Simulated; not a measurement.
# KI: core levels

Aim: core-level binding energies of KI from total-energy differences with a core hole, after relaxing the positions. The cell is an entry of the Crystallography Open Database (COD). Planned: a relaxation, then the dielectric response, then core holes.

Program: an electronic-structure code. Level of theory: DFT, PBE, plane-wave PAW, default files, scalar-relativistic. These are calculated values, not measurements.

2 further runs of the same task are left out: 2 that didn't finish.

**The experiment to reproduce.**

From a printed reference work, monograph, for a bulk crystal of KI: band gap 6.32 eV; high-frequency dielectric constant 2.65.

The runs below are set against these values where they give the same quantity.

### 1 The structure to begin with

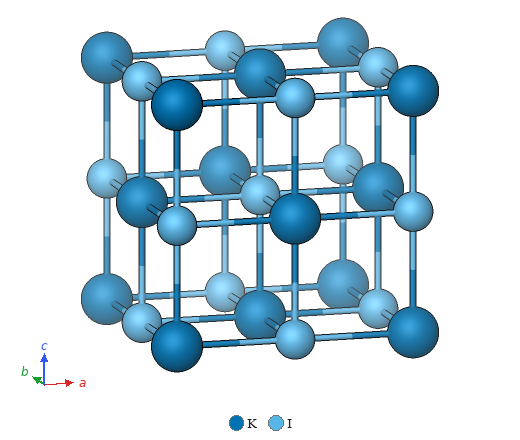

The starting structure, seen slightly off an axis (potassium blue, iodine blue). Atoms on the faces are drawn again on the opposite ones. The cell drawn here is the conventional one.

Structure file:

```xyz
2
Lattice="0.0000 3.5328 3.5328 3.5328 0.0000 3.5328 3.5328 3.5328 0.0000" Properties=species:S:1:pos:R:3 pbc="T T T"
K     0.0000    0.0000    0.0000
I     3.5328    3.5328    3.5328
```

### 2 Relaxation of the positions

File input.yaml:

```yaml
crystal:
  lattice:
    - [0.0, 3.532775, 3.532775]
    - [3.532775, 0.0, 3.532775]
    - [3.532775, 3.532775, 0.0]
  atoms:
    - { symbol: K, position: [0.0, 0.0, 0.0] }
    - { symbol: I, position: [0.5, 0.5, 0.5] }
kpoints:
  mp_grid: { grid: [7, 7, 7] }
scf:
  occupations: { method: fermi_dirac, width: 0.02 }
hamiltonian:
  xc: pbe
  pseudopotentials: { kind: paw }
output:
  forces: true
  stress: true
  populations: true
  efg:
    quadrupole_moments_barn: { K: 0.0603, I: -0.68822 }
    contact_densities: true
relax:
  f_tol: 0.02
  max_steps: 60
```

Run with:

```
dft run input.yaml --threads 1 --pin off --max-ram 3072MiB --backend cpu --events-out ev --progress --plain --runs-dir out
```

Log (excerpt; [...] marks lines left out):

```text
Warning: output.stress: scf.convergence.dr2_threshold = 1e-7 eV (the SCF's general default) is looser than the 2e-10 eV advised for a printed stress (1e-10 eV for each atom of the cell: 2). What an SCF threshold leaves in a stress goes as its square root, and in the free energy as the [...]
Warning: RAYON_NUM_THREADS=1 ignored (pool sized by the plan → 1); use --threads N
I: output.efg is read without spin–orbit coupling, which moves field gradients at and beside such atoms by some per cent and up to a factor of two; PAW files take it under magnetization.noncollinear and magnetization.spin_orbit
[...]
Pseudopotentials: kind: paw
Pseudopotential: K, paw, valence charge 9, recommended cutoff 420 eV (normal), K.paw
Pseudopotential: I, paw, valence charge 17, recommended cutoff 420 eV (normal), I.paw
Functional definition: PBE
[...]
Crystal: 2 atoms, lattice volume = 88.182 Å³
Basis set: ecut = 420 eV, 1759 PW (Γ), exchange–correlation on 72×72×72 points (8 copies of the dense FFT grid, shifted against one another)
Bands: 17, of which v1, the nominal top of the filled ones, is band 13 counted from 1 (12 counted from 0)
Symmetry: 48 space group operations
Space group: Fm-3m (ITA 225), of the structure as read, at distance tolerance 4.5e-5 Å
k-points: 20 of 343
[...]
SCF iter   1: F=—  HF=-9053.690587 eV  |F-HF|=—  |Δ(HF+E_count)|=         —  Δρ=2.31e-4  dr2=2.61e-5  ethr=1.77e-3  ⟨swp⟩=7.8  Hψ=2051  notcnv=0
[...]
SCF iter   6: F=-9053.689956 eV  HF=-9053.689956 eV  |F-HF|=1.87e-8  |Δ(HF+E_count)|=   2.27e-8  Δρ=3.05e-6  dr2=1.53e-8  ethr=2.24e-10  ⟨swp⟩=2.9  Hψ=1188  notcnv=0
[...]
relax step   1: F+E_penalty+E_count = -9053.68995601 eV  Δ(F+E_penalty+E_count) = +0.000e0 eV  max|allowed force component| = 3.892e-29 eV/Å  Δτ_max = 0.0000 Å  (6 SCF iters, accepted)
NSCF: frozen V_eff on 20 k-points
[...]
SCF converged after 6 iterations
Free energy (F): -9053.689956 eV
[...]
E sigma→0 (E₀):  -9053.689956 eV
Fermi energy:    4.263191 eV
[...]
--- Forces (eV/Å), atoms counted from 1 ---
  atom   1  K     -0.00000000     0.00000000    -0.00000000
  atom   2  I      0.00000000    -0.00000000    -0.00000000
[...]
--- Stress (GPa, compression-positive) ---
        0.585666       0.000000       0.000000
       -0.000000       0.585666      -0.000000
        0.000000       0.000000       0.585666
  P = ⅓ Tr σ = 0.5857 GPa (5.857 kbar)
--- PAW observables at the nuclei: V_zz in 10²¹ V/m², potentials from the cell's mean, atoms counted from 1 ---
  atom   1  K  V_zz =    +0.000000   η = 0.0000   by run symmetry: forbidden   C_q = +0.0000 MHz
            electrostatic potential = -2062.983604 V   contact ρ = 34767.183191 e/Å³
  atom   2  I  V_zz =    +0.000000   η = 0.0000   by run symmetry: forbidden   C_q = -0.0000 MHz
            electrostatic potential = -8884.653015 V   contact ρ = 1603912.393796 e/Å³
--- Band table (eV; the first three rows and the last of 20) ---
  k-point 0: bands = ["-40.4692", "-40.4692", "-40.4663", "-40.4663", "-40.4663", "-26.2277", "-9.7158", "-9.7158", "-9.7158", "-8.2353", "2.2666", "2.2666", "2.2666", "6.2335", "8.7737", "8.7737", "8.7737"]
[...]
--- Relaxed structure (1 steps of the walk, 1 accepted, 0 SCFs on fresh bases) ---
  F+E_penalty+E_count = -9053.68995601 eV   max|allowed force component| = 3.892e-29 eV/Å
  atoms:
    - { symbol: K, position: [0.0, 0.0, 0.0] }
    - { symbol: I, position: [0.5, 0.5, 0.5] }
--- Löwdin populations: 2 sites ---
  site symbol       q [e]
     0      K      8.3031
     1      I     17.6472
  spilling = 0.001913 (of n_electrons = 26.000000)
```

Wall time 3.6 s (1 thread of Arm Neoverse V2, shared host); peak memory 0.39 GiB.

No atom moved: the forces were under the tolerance from the start.

State: gap on the mesh 3.97 eV, largest force 0.000 eV/Å, pressure 0.6 GPa.

Like atoms gathered into sites:

| site | atoms | first shell | V_zz (10²¹ V/m²) | η | C_Q (MHz) |
| --- | --- | --- | --- | --- | --- |
| K | 1 | 6 I at 3.53 Å | 0.00 | – | 0 (³⁹K) |
| I | 2 | 6 K at 3.53 Å | 0.00 | – | 0 (¹²⁷I) |

C_Q = eQV_zz/h, which is 24.18 MHz for Q = 1 b and V_zz = 10²¹ V/m²; η = (V_xx − V_yy)/V_zz. Quadrupole moments are those of Pyykkö's year-2017 table.

### 3 Response to an electric field

File input.yaml:

```yaml
crystal:
  lattice:
    - [0.0, 3.532775, 3.532775]
    - [3.532775, 0.0, 3.532775]
    - [3.532775, 3.532775, 0.0]
  atoms:
    - { symbol: K, position: [0.0, 0.0, 0.0] }
    - { symbol: I, position: [0.5, 0.5, 0.5] }
kpoints:
  mp_grid: { grid: [7, 7, 7] }
scf:
  occupations: { method: fixed }
hamiltonian:
  xc: pbe
  pseudopotentials: { kind: paw }
output:
  forces: true
dielectric:
  field_mesh: kpoints
```

Run with:

```
dft run input.yaml --threads 1 --pin off --max-ram 3072MiB --backend cpu --events-out ev --progress --plain --runs-dir out
```

Log (excerpt; [...] marks lines left out):

```text
Warning: RAYON_NUM_THREADS=1 ignored (pool sized by the plan → 1); use --threads N
[...]
[... 4 set-up lines as earlier in the session ...]
[...]
Crystal: 2 atoms, lattice volume = 88.182 Å³
Basis set: ecut = 420 eV, 1759 PW (Γ), exchange–correlation on 72×72×72 points (8 copies of the dense FFT grid, shifted against one another)
Bands: 17, of which v1, the nominal top of the filled ones, is band 13 counted from 1 (12 counted from 0)
[... 1 set-up line as earlier in the session ...]
k-points: 40 of 343 (irreducible under 8 space group operations, time reversal used)
[...]
SCF iter   1: F=—  HF=-9053.690584 eV  |F-HF|=—  |Δ(HF+E_count)|=         —  Δρ=2.34e-4  dr2=3.23e-5  ethr=1.77e-3  ⟨swp⟩=5.5  Hψ=3136  notcnv=0  defer=75
[...]
--- Dielectric response (ions clamped): 1 representative field direction + reference, on 40 of 343 k-points (Σ response iterations 8) ---
  k mesh reduced under 8 symmetry operations, with k and −k counted as one. Each operation leaves every solved perturbation unchanged. A smaller set is not considered because the run solves the response to a homogeneous field
  ε∞ (high-frequency dielectric tensor):
        2.873298    -0.000000    -0.000000
        0.000000     2.873298    -0.000000
        0.000000     0.000000     2.873298
  Born effective charges Z* (e; rows j = field, columns β = displacement):
    site 0:
         1.14168    0.00000   -0.00000
        -0.00000    1.14168   -0.00000
        -0.00000   -0.00000    1.14168
    site 1:
        -1.14168   -0.00000    0.00000
         0.00000   -1.14168    0.00000
         0.00000    0.00000   -1.14168
  Z* charge neutrality: 3.555e-5 e pre-enforcement
  k-mesh period / interband length: 35.0 Å / 1.64 Å = 21.37 at k = (0.0000, 0.0000, 0.0000), direct gap 3.967 eV — 14 or more, which is no proof of convergence
```

Run time: 18 s. Hardware: 1 thread of Arm Neoverse V2, shared host; peak memory 0.49 GiB.

Principal values of ε∞: 2.87, 2.87, 2.87; mean 2.87.

```tsv
element	atoms	principal values of Z* (e)	mean
K	1	+1.14, +1.14, +1.14	+1.14
I	2	-1.14, -1.14, -1.14	-1.14
```

### 4 Core holes

File input.yaml:

```yaml
crystal:
  lattice:
    - [0.0, 7.06555, 7.06555]
    - [7.06555, 0.0, 7.06555]
    - [7.06555, 7.06555, 0.0]
  atoms:
    - { symbol: K, position: [0.0, 0.0, 0.0] }
    - { symbol: K, position: [0.0, 0.0, 0.5] }
    - { symbol: K, position: [0.0, 0.5, 0.0] }
    - { symbol: K, position: [0.0, 0.5, 0.5] }
    - { symbol: K, position: [0.5, 0.0, 0.0] }
    - { symbol: K, position: [0.5, 0.0, 0.5] }
    - { symbol: K, position: [0.5, 0.5, 0.0] }
    - { symbol: K, position: [0.5, 0.5, 0.5] }
    - { symbol: I, position: [0.25, 0.25, 0.25] }
    - { symbol: I, position: [0.25, 0.25, 0.75] }
    - { symbol: I, position: [0.25, 0.75, 0.25] }
    - { symbol: I, position: [0.25, 0.75, 0.75] }
    - { symbol: I, position: [0.75, 0.25, 0.25] }
    - { symbol: I, position: [0.75, 0.25, 0.75] }
    - { symbol: I, position: [0.75, 0.75, 0.25] }
    - { symbol: I, position: [0.75, 0.75, 0.75] }
kpoints:
  mp_grid: { grid: [3, 3, 3] }
scf:
  occupations: { method: fixed }
hamiltonian:
  xc: pbe
  pseudopotentials: { kind: paw }
output:
  forces: true
  efg:
    quadrupole_moments_barn: { K: 0.0603, I: -0.68822 }
    contact_densities: true
  core_levels:
    shells: { K: "2p", I: "3d" }
    counted_from: valence_top
    eps_inf: [2.873, 2.873, 2.873]
```

Run with:

```
dft run input.yaml --threads 1 --pin off --max-ram 3072MiB --backend cpu --events-out ev --progress --plain --runs-dir out
```

Log (excerpt; [...] marks lines left out):

```text
Warning: RAYON_NUM_THREADS=1 ignored (pool sized by the plan → 1); use --threads N
I: output.efg is read without spin–orbit coupling, which moves field gradients at and beside such atoms by some per cent and up to a factor of two; PAW files take it under magnetization.noncollinear and magnetization.spin_orbit
[...]
[... 4 set-up lines as earlier in the session ...]
[...]
Crystal: 16 atoms, lattice volume = 705.453 Å³
Basis set: ecut = 420 eV, 13803 PW (Γ), exchange–correlation on 144×144×144 points (8 copies of the dense FFT grid, shifted against one another)
Bands: 125, of which v1, the nominal top of the filled ones, is band 104 counted from 1 (103 counted from 0)
Symmetry: 384 space group operations
[...]
  K 0              8     2p         291.652     +0.000       288.525    +0.813    11
  I 8              8     3d         618.105     +0.000       614.934    +0.813     9
  the dataset of K with a 2p hole: scattering error 0.002 eV (0.006 eV in the local channel); free atom: scalar-relativistic, large and small components
  the two lines of K's 2p: 2p1/2 +1.862 eV and 2p3/2 -0.931 eV off its levels, 1 : 2 in strength
  the dataset of I with a 3d hole: scattering error 0.001 eV; free atom: scalar-relativistic, large and small components
  the two lines of I's 3d: 3d3/2 +6.869 eV and 3d5/2 -4.580 eV off its levels, 2 : 3 in strength
  K 0 2p: small_cell
  I 8 3d: small_cell
  the highest filled level without a hole stands at 2.2667 eV, at the point (0.0000, 0.0000, 0.0000)
  K 0 2p: the alignment adds +0.0467 eV (standard deviation 0.1980 over 9 far atoms)
  I 8 3d: the alignment adds +0.0905 eV (standard deviation 0.0581 over 9 far atoms)
  a level is its difference with the images' term at an eps_inf of 2.873, the alignment and the highest filled level
```

Run time: 2.2 min. Hardware: 1 thread of Arm Neoverse V2, shared host; peak memory 1.7 GiB.

Binding energies from the valence-band top:

```tsv
atom	shell	alike	binding, weighted centre (eV)	shift (eV)	image term (eV)	lines (eV)
K 1	2p	8	291.65	+0.00	0.81	2p1/2 293.51, 2p3/2 290.72
I 9	3d	8	618.10	+0.00	0.81	3d3/2 624.97, 3d5/2 613.53
```

Atoms are counted from 1 here and from 0 in the log's table.

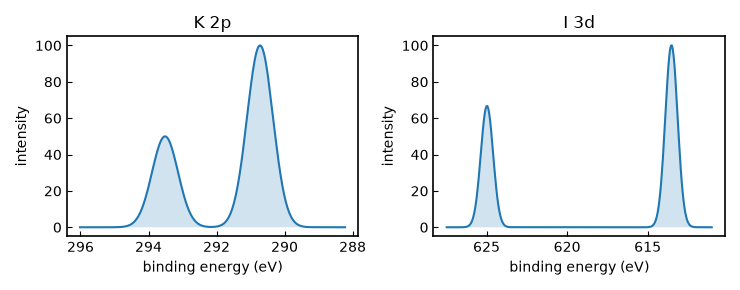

Simulated photoemission lines, Gaussians 0.9 eV wide, areas by the number of atoms.

### 5 Outcome

| quantity | value |
| --- | --- |
| ε∞, principal values | 2.87, 2.87, 2.87 |
| K 2p binding energy (weighted centre of the two lines) | 291.65 eV; offsets 2p1/2 +1.86 eV, 2p3/2 -0.93 eV |
| I 3d binding energy (weighted centre of the two lines) | 618.10 eV; offsets 3d3/2 +6.87 eV, 3d5/2 -4.58 eV |
| state (step 2) | gap on the mesh 3.97 eV, largest force 0.000 eV/Å, pressure 0.6 GPa |
| V_zz by site, step 2 (10²¹ V/m²) | all zero by symmetry |
| contact density, step 2 (a₀⁻³) | K 5152.0, I 237675.3 |

The electronic dielectric constant averages 2.9. The levels are counted from the valence top. Absolute values at this level can be off by an eV or more, and the 3d and 4f lines of heavy atoms by several eV. Multiplets and satellites aren't calculated. A hole's nearest image is 10.0 Å away in this 16-atom cell. The program doubts some values: the cell is too small to check the potential alignment (K, I). All gradients vanish by symmetry in step 2. Measured gap of KI: 6.32 eV (a printed reference work, monograph). This calculation gives 3.97 eV (-37.2 %). The value is read on the mesh alone, without spin–orbit coupling. It is a Kohn-Sham gap, which semilocal functionals mostly give too small. A measured ε∞ of KI is 2.65 (a printed reference work, monograph); the calculated 2.87 misses it by +8.4 %.
